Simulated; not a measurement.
# GaCl: a spread of methods and bases, part 2 of 2

Gaussian basis; the settings change from run to run. The steps go on from the part before.

### 6 r2SCAN0/cc-pVDZ

This run has D3(BJ) dispersion.

Contents of in.yaml:

```yaml
crystal:
  periodic: [false, false, false]
  atoms:
    - {symbol: Cl, position_ang: [-0.000000, 0.000000, -0.023509]}
    - {symbol: Ga, position_ang: [0.000000, -0.000000, 2.192109]}
basis:
  gaussian: {orbitals: cc-pVDZ}
hamiltonian: {xc: {name: r2SCAN0}, dispersion: d3bj}
```

Launch:

```bash
$ dft run in.yaml --threads 2 --pin off --events-out ev --progress --plain --max-ram 32768MiB --backend cpu
```

What it wrote:

```text
Warning: the engine holds no damping parameters fitted to this dispersion correction and functional, so the run takes those fitted to r2scan0 beside the three-body term, which d3bj leaves out (hamiltonian.dispersion, under Limitations)
Functional definition: r2SCAN0
  name "r2SCAN0"
  cite "Bursch, Neugebauer, Ehlert & Grimme, J. Chem. Phys. 156, 134105 (2022) doi:10.1063/5.0086040"
  cite "Furness, Kaplan, Ning, Perdew & Sun, J. Phys. Chem. Lett. 11, 8208 (2020) doi:10.1021/acs.jpclett.0c02405"
  cite "Furness, Kaplan, Ning, Perdew & Sun, J. Phys. Chem. Lett. 11, 9248 (2020) doi:10.1021/acs.jpclett.0c03077"
  parent r2scan
  parameter a = 0.25
  parameter k0 = 0.174
  parameter k1 = 0.065
  parameter a1 = 4.9479
  exchange = (1 - a)*r2scan_x(k0 = k0, k1 = k1, a1 = a1) + a*exact_x
  correlation = r2scan_c
518 factors; integrals over basis functions are off by at most 4.5e-4 eV
mean field evaluation 1: about -64898.7963 eV, gradient 1.5e1 eV
mean field evaluation 2: about -64898.1432 eV, gradient 2.1e1 eV
mean field evaluation 4: about -64899.5794 eV, gradient 3.5e-1 eV
mean field evaluation 8: about -64899.5909 eV, gradient 1.4e-3 eV
mean field -64899.59091408 eV, -2385.0159755697 hartree, gradient 1.1e-5 eV, S^2 0.000000; 0 other end points of the search recorded, 0 dependent functions left out
reference -64899.59092015 eV, -2385.0159757929 hartree; 24, 24 occupied and 21, 21 virtual orbitals, 518 factors
Total energy: -64899.60217742 eV, -2385.0163894897 hartree
```

It took 1.2 s on 2 threads of AMD EPYC 7R13, shared host.

### 7 CAM-B3LYP/def2-TZVP

Set apart from the defaults: density fitting with cc-pVTZ-jkfit, D4 dispersion.

in.yaml, as its differences from that of step 6:

```diff
@@ -6,3 +6,4 @@
 basis:
-  gaussian: {orbitals: cc-pVDZ}
-hamiltonian: {xc: {name: r2SCAN0}, dispersion: d3bj}
+  gaussian: {orbitals: def2-TZVP, fitting: {mean_field: cc-pVTZ-jkfit}}
+hamiltonian: {xc: {name: CAM-B3LYP}, dispersion: d4}
+output: {forces: true}
```

Launched as before.

What it wrote:

```text
Functional definition: CAM-B3LYP
  name "CAM-B3LYP"
  cite "Yanai, Tew & Handy, Chem. Phys. Lett. 393, 51 (2004) doi:10.1016/j.cplett.2004.06.011"
  cite "Iikura, Tsuneda, Yanai & Hirao, J. Chem. Phys. 115, 3540 (2001) doi:10.1063/1.1383587"
  cite "Becke, Phys. Rev. A 38, 3098 (1988) doi:10.1103/PhysRevA.38.3098"
  cite "Lee, Yang & Parr, Phys. Rev. B 37, 785 (1988) doi:10.1103/PhysRevB.37.785"
  cite "Vosko, Wilk & Nusair, Can. J. Phys. 58, 1200 (1980) doi:10.1139/p80-159"
  parameter alpha = 0.19
  parameter beta = 0.46
  parameter omega = 0.33/bohr
  parameter ac = 0.81
  # Exact exchange under (alpha + beta erf(omega r))/r, Becke's under what is left of 1/r.
  exchange = (1 - alpha - beta)*b88_x + beta*b88_x_sr(omega) + alpha*exact_x + beta*exact_x_lr(omega)
  correlation = (1 - ac)*vwn5_c + ac*lyp_c
328 factors; integrals over basis functions are off by at most 3.8e-1 eV
328 factors; integrals over basis functions are off by at most 3.3e-4 eV
mean field evaluation 1: about -64905.2307 eV, gradient 2.4e1 eV
mean field evaluation 2: about -64905.0160 eV, gradient 3.0e1 eV
mean field evaluation 4: about -64906.3953 eV, gradient 9.4e-1 eV
mean field evaluation 8: about -64906.3970 eV, gradient 8.6e-3 eV
mean field -64906.39703510 eV, -2385.2660959038 hartree, gradient 2.8e-5 eV, S^2 0.000000; 0 other end points of the search recorded, 0 dependent functions left out
the calculation of the forces begins
reference -64906.39712389 eV, -2385.2660991669 hartree; 24, 24 occupied and 61, 61 virtual orbitals, 328 factors
Total energy: -64906.43215012 eV, -2385.2673863571 hartree
Atom 0 at    -0.000000     0.000000    -0.023509 Å, force     0.000000     0.000000    -0.001235 eV/Å
Atom 1 at     0.000000    -0.000000     2.192109 Å, force    -0.000000    -0.000000     0.001235 eV/Å
Dipole moment:    -0.000000     0.000000     0.513945 e Å
```

Run time: 1.2 s. Hardware: 2 threads of AMD EPYC 7R13, shared host.

Largest force 0.001 eV/Å, dipole 2.47 D.

### 8 LC-wPBE/6-31G*

This run has charge +1, multiplicity 2, atoms shaken by 0.15 Å.

Contents of in.yaml:

```yaml
crystal:
  periodic: [false, false, false]
  atoms:
    - {symbol: Cl, position_ang: [0.226623, -0.034725, 0.105761]}
    - {symbol: Ga, position_ang: [-0.000532, 0.129896, 2.160120]}
basis:
  gaussian: {orbitals: "6-31G*"}
total_charge: 1
magnetization: {spin_polarized: true, initial_magnetization: 1}
hamiltonian: {xc: {name: LC-wPBE}}
```

Same command.

What it wrote:

```text
Functional definition: LC-wPBE
  name "LC-wPBE"
  cite "Vydrov & Scuseria, J. Chem. Phys. 125, 234109 (2006) doi:10.1063/1.2409292"
  cite "Heyd & Scuseria, J. Chem. Phys. 120, 7274 (2004) doi:10.1063/1.1668634"
  cite "Ernzerhof & Perdew, J. Chem. Phys. 109, 3313 (1998) doi:10.1063/1.476928"
  cite "Perdew, Burke & Ernzerhof, Phys. Rev. Lett. 77, 3865 (1996) doi:10.1103/PhysRevLett.77.3865"
  parent pbe
  parameter omega = 0.4/bohr
  exchange = pbe_x_sr(omega) + exact_x_lr(omega)
  correlation = pbe_c
615 factors; their error is unknown
156 factors; integrals over basis functions are off by at most 5.8e-5 eV
mean field evaluation 1: about -64869.2854 eV, gradient 2.7e1 eV
mean field evaluation 2: about -64870.2846 eV, gradient 2.9e1 eV
mean field evaluation 4: about -64874.0188 eV, gradient 1.6e0 eV
mean field evaluation 8: about -64874.0430 eV, gradient 3.7e-2 eV
mean field evaluation 16: about -64874.0306 eV, gradient 1.3e-4 eV
mean field -64874.03058556 eV, -2384.0766508221 hartree, gradient 3.0e-5 eV, S^2 0.758186; 0 other end points of the search recorded, 0 dependent functions left out
reference -64874.03058557 eV, -2384.0766508224 hartree; 24, 23 occupied and 30, 31 virtual orbitals, 615 factors
Total energy: -64874.03058557 eV, -2384.0766508224 hartree
```

Run time: 1.5 s. Hardware: 2 threads of AMD EPYC 7R13, shared host.

⟨S²⟩ 0.758.

### 9 HSE06/aug-cc-pVDZ

Options: D4 dispersion.

Contents of in.yaml:

```yaml
crystal:
  periodic: [false, false, false]
  atoms:
    - {symbol: Cl, position_ang: [-0.000000, 0.000000, -0.023509]}
    - {symbol: Ga, position_ang: [0.000000, -0.000000, 2.192109]}
basis:
  gaussian: {orbitals: aug-cc-pVDZ}
hamiltonian: {xc: {name: HSE06}, dispersion: d4}
output: {forces: true}
```

The command is unchanged.

What it wrote:

```text
Functional definition: HSE06
  name "HSE06"
  cite "Heyd, Scuseria & Ernzerhof, J. Chem. Phys. 118, 8207 (2003) doi:10.1063/1.1564060"
  cite "Krukau, Vydrov, Izmaylov & Scuseria, J. Chem. Phys. 125, 224106 (2006) doi:10.1063/1.2404663"
  cite "Heyd & Scuseria, J. Chem. Phys. 120, 7274 (2004) doi:10.1063/1.1668634"
  cite "Ernzerhof & Perdew, J. Chem. Phys. 109, 3313 (1998) doi:10.1063/1.476928"
  cite "Perdew, Burke & Ernzerhof, Phys. Rev. Lett. 77, 3865 (1996) doi:10.1103/PhysRevLett.77.3865"
  parent pbe
  parameter a = 0.25
  parameter omega = 0.11/bohr
  # The whole range is PBE's own exchange, as in plane waves. The composition of these papers is wPBEh.
  exchange = pbe_x - a*pbe_x_sr(omega) + a*exact_x_sr(omega)
  correlation = pbe_c
677 factors; integrals over basis functions are off by at most 9.3e-4 eV
60 factors; integrals over basis functions are off by at most 7.9e-5 eV
mean field evaluation 1: about -64889.5877 eV, gradient 1.7e1 eV
mean field evaluation 2: about -64887.7914 eV, gradient 2.9e1 eV
mean field evaluation 4: about -64890.5115 eV, gradient 8.0e-1 eV
mean field evaluation 8: about -64890.5194 eV, gradient 2.6e-3 eV
mean field -64890.51936012 eV, -2384.6826021107 hartree, gradient 3.4e-5 eV, S^2 0.000000; 0 other end points of the search recorded, 0 dependent functions left out
the calculation of the forces begins
reference -64890.51939812 eV, -2384.6826035072 hartree; 24, 24 occupied and 39, 39 virtual orbitals, 677 factors
Total energy: -64890.55132987 eV, -2384.6837769774 hartree
Atom 0 at    -0.000000     0.000000    -0.023509 Å, force    -0.000000     0.000000    -0.354971 eV/Å
Atom 1 at     0.000000    -0.000000     2.192109 Å, force    -0.000000    -0.000000     0.354971 eV/Å
Dipole moment:     0.000000     0.000000     0.506465 e Å
```

Run time: 2 s. Hardware: 2 threads of AMD EPYC 7R13, shared host.

Largest force 0.355 eV/Å, dipole 2.43 D.

### 10 r2SCANh/def2-SVP

in.yaml, as its differences from that of step 9:

```diff
@@ -6,4 +6,4 @@
 basis:
-  gaussian: {orbitals: aug-cc-pVDZ}
-hamiltonian: {xc: {name: HSE06}, dispersion: d4}
+  gaussian: {orbitals: def2-SVP}
+hamiltonian: {xc: {name: r2SCANh}}
 output: {forces: true}
```

Same command.

What it wrote:

```text
Functional definition: r2SCANh
  name "r2SCANh"
  cite "Bursch, Neugebauer, Ehlert & Grimme, J. Chem. Phys. 156, 134105 (2022) doi:10.1063/5.0086040"
  cite "Furness, Kaplan, Ning, Perdew & Sun, J. Phys. Chem. Lett. 11, 8208 (2020) doi:10.1021/acs.jpclett.0c02405"
  cite "Furness, Kaplan, Ning, Perdew & Sun, J. Phys. Chem. Lett. 11, 9248 (2020) doi:10.1021/acs.jpclett.0c03077"
  parent r2scan
  parameter a = 0.1
  parameter k0 = 0.174
  parameter k1 = 0.065
  parameter a1 = 4.9479
  exchange = (1 - a)*r2scan_x(k0 = k0, k1 = k1, a1 = a1) + a*exact_x
  correlation = r2scan_c
477 factors; integrals over basis functions are off by at most 6.4e-4 eV
mean field evaluation 1: about -64889.6025 eV, gradient 1.8e1 eV
mean field evaluation 2: about -64887.9876 eV, gradient 3.1e1 eV
mean field evaluation 4: about -64890.3282 eV, gradient 8.4e-1 eV
mean field evaluation 8: about -64890.3293 eV, gradient 6.7e-3 eV
mean field -64890.32925902 eV, -2384.6756160241 hartree, gradient 4.8e-6 eV, S^2 0.000000; 0 other end points of the search recorded, 0 dependent functions left out
the calculation of the forces begins
reference -64890.32926600 eV, -2384.6756162807 hartree; 24, 24 occupied and 26, 26 virtual orbitals, 477 factors
Total energy: -64890.32926600 eV, -2384.6756162807 hartree
Atom 0 at    -0.000000     0.000000    -0.023509 Å, force    -0.000000    -0.000000     0.076050 eV/Å
Atom 1 at     0.000000    -0.000000     2.192109 Å, force     0.000000     0.000000    -0.076050 eV/Å
Dipole moment:    -0.000000    -0.000000     0.414499 e Å
```

Run time: 1.3 s. Hardware: 2 threads of AMD EPYC 7R13, shared host.

Largest force 0.076 eV/Å, dipole 1.99 D.

### 11 All runs side by side

```
                level  charge  multiplicity  geometry  functions  energy (eV)   time
      wB97X-V/cc-pVDZ       0             1   relaxed         45   -64894.800  2.3 s
PBE-QIDH/x2c-TZVPPall      -1             2   relaxed         90   -65435.000  6.5 s
 rPW86-PBE/cc-pVTZ-DK       1             2   relaxed         77   -65483.794    9 s
   wB97M-V/def2-TZVPP       0             1   relaxed         90   -64899.437  2.5 s
      r2SCAN0/cc-pVDZ       0             1   relaxed         45   -64899.602  1.2 s
  CAM-B3LYP/def2-TZVP       0             1   relaxed         85   -64906.432  1.2 s
       LC-wPBE/6-31G*       1             2    shaken         54   -64874.031  1.5 s
    HSE06/aug-cc-pVDZ       0             1   relaxed         63   -64890.551    2 s
     r2SCANh/def2-SVP       0             1   relaxed         50   -64890.329  1.3 s
```

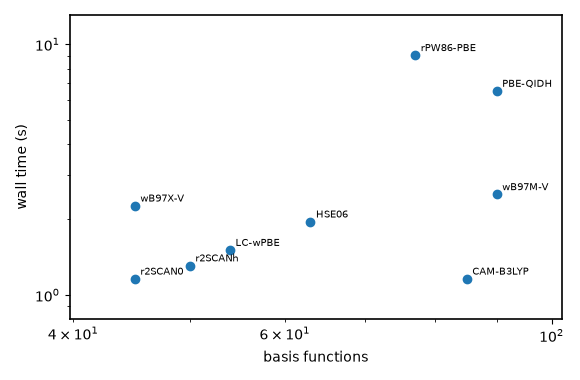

Wall time against the number of basis functions (shared host).

### 12 What came out

What follows sums up all 2 parts.

```
                                         quantity                      value
                                             runs                          9
                                         quickest     r2SCAN0/cc-pVDZ, 1.2 s
                                          slowest  rPW86-PBE/cc-pVTZ-DK, 9 s
spread of total energies, same state and geometry                    16.1 eV
                  dipole, same state and geometry             1.99 to 2.47 D
```

**Reading.** Run time spans a factor of 8, from r2SCAN0/cc-pVDZ to rPW86-PBE/cc-pVTZ-DK. The jobs differ in tasks and options as well as level. Total energies at one charge and spin differ by 16 eV between levels, so only differences within one level mean anything. At the PBE0-D4/def2-TZVP geometry and in the same state, runs without warnings or point charges leave forces up to 0.35 eV/Å (HSE06/aug-cc-pVDZ). At that geometry and state the dipole changes by 24 % between the lowest and highest value.
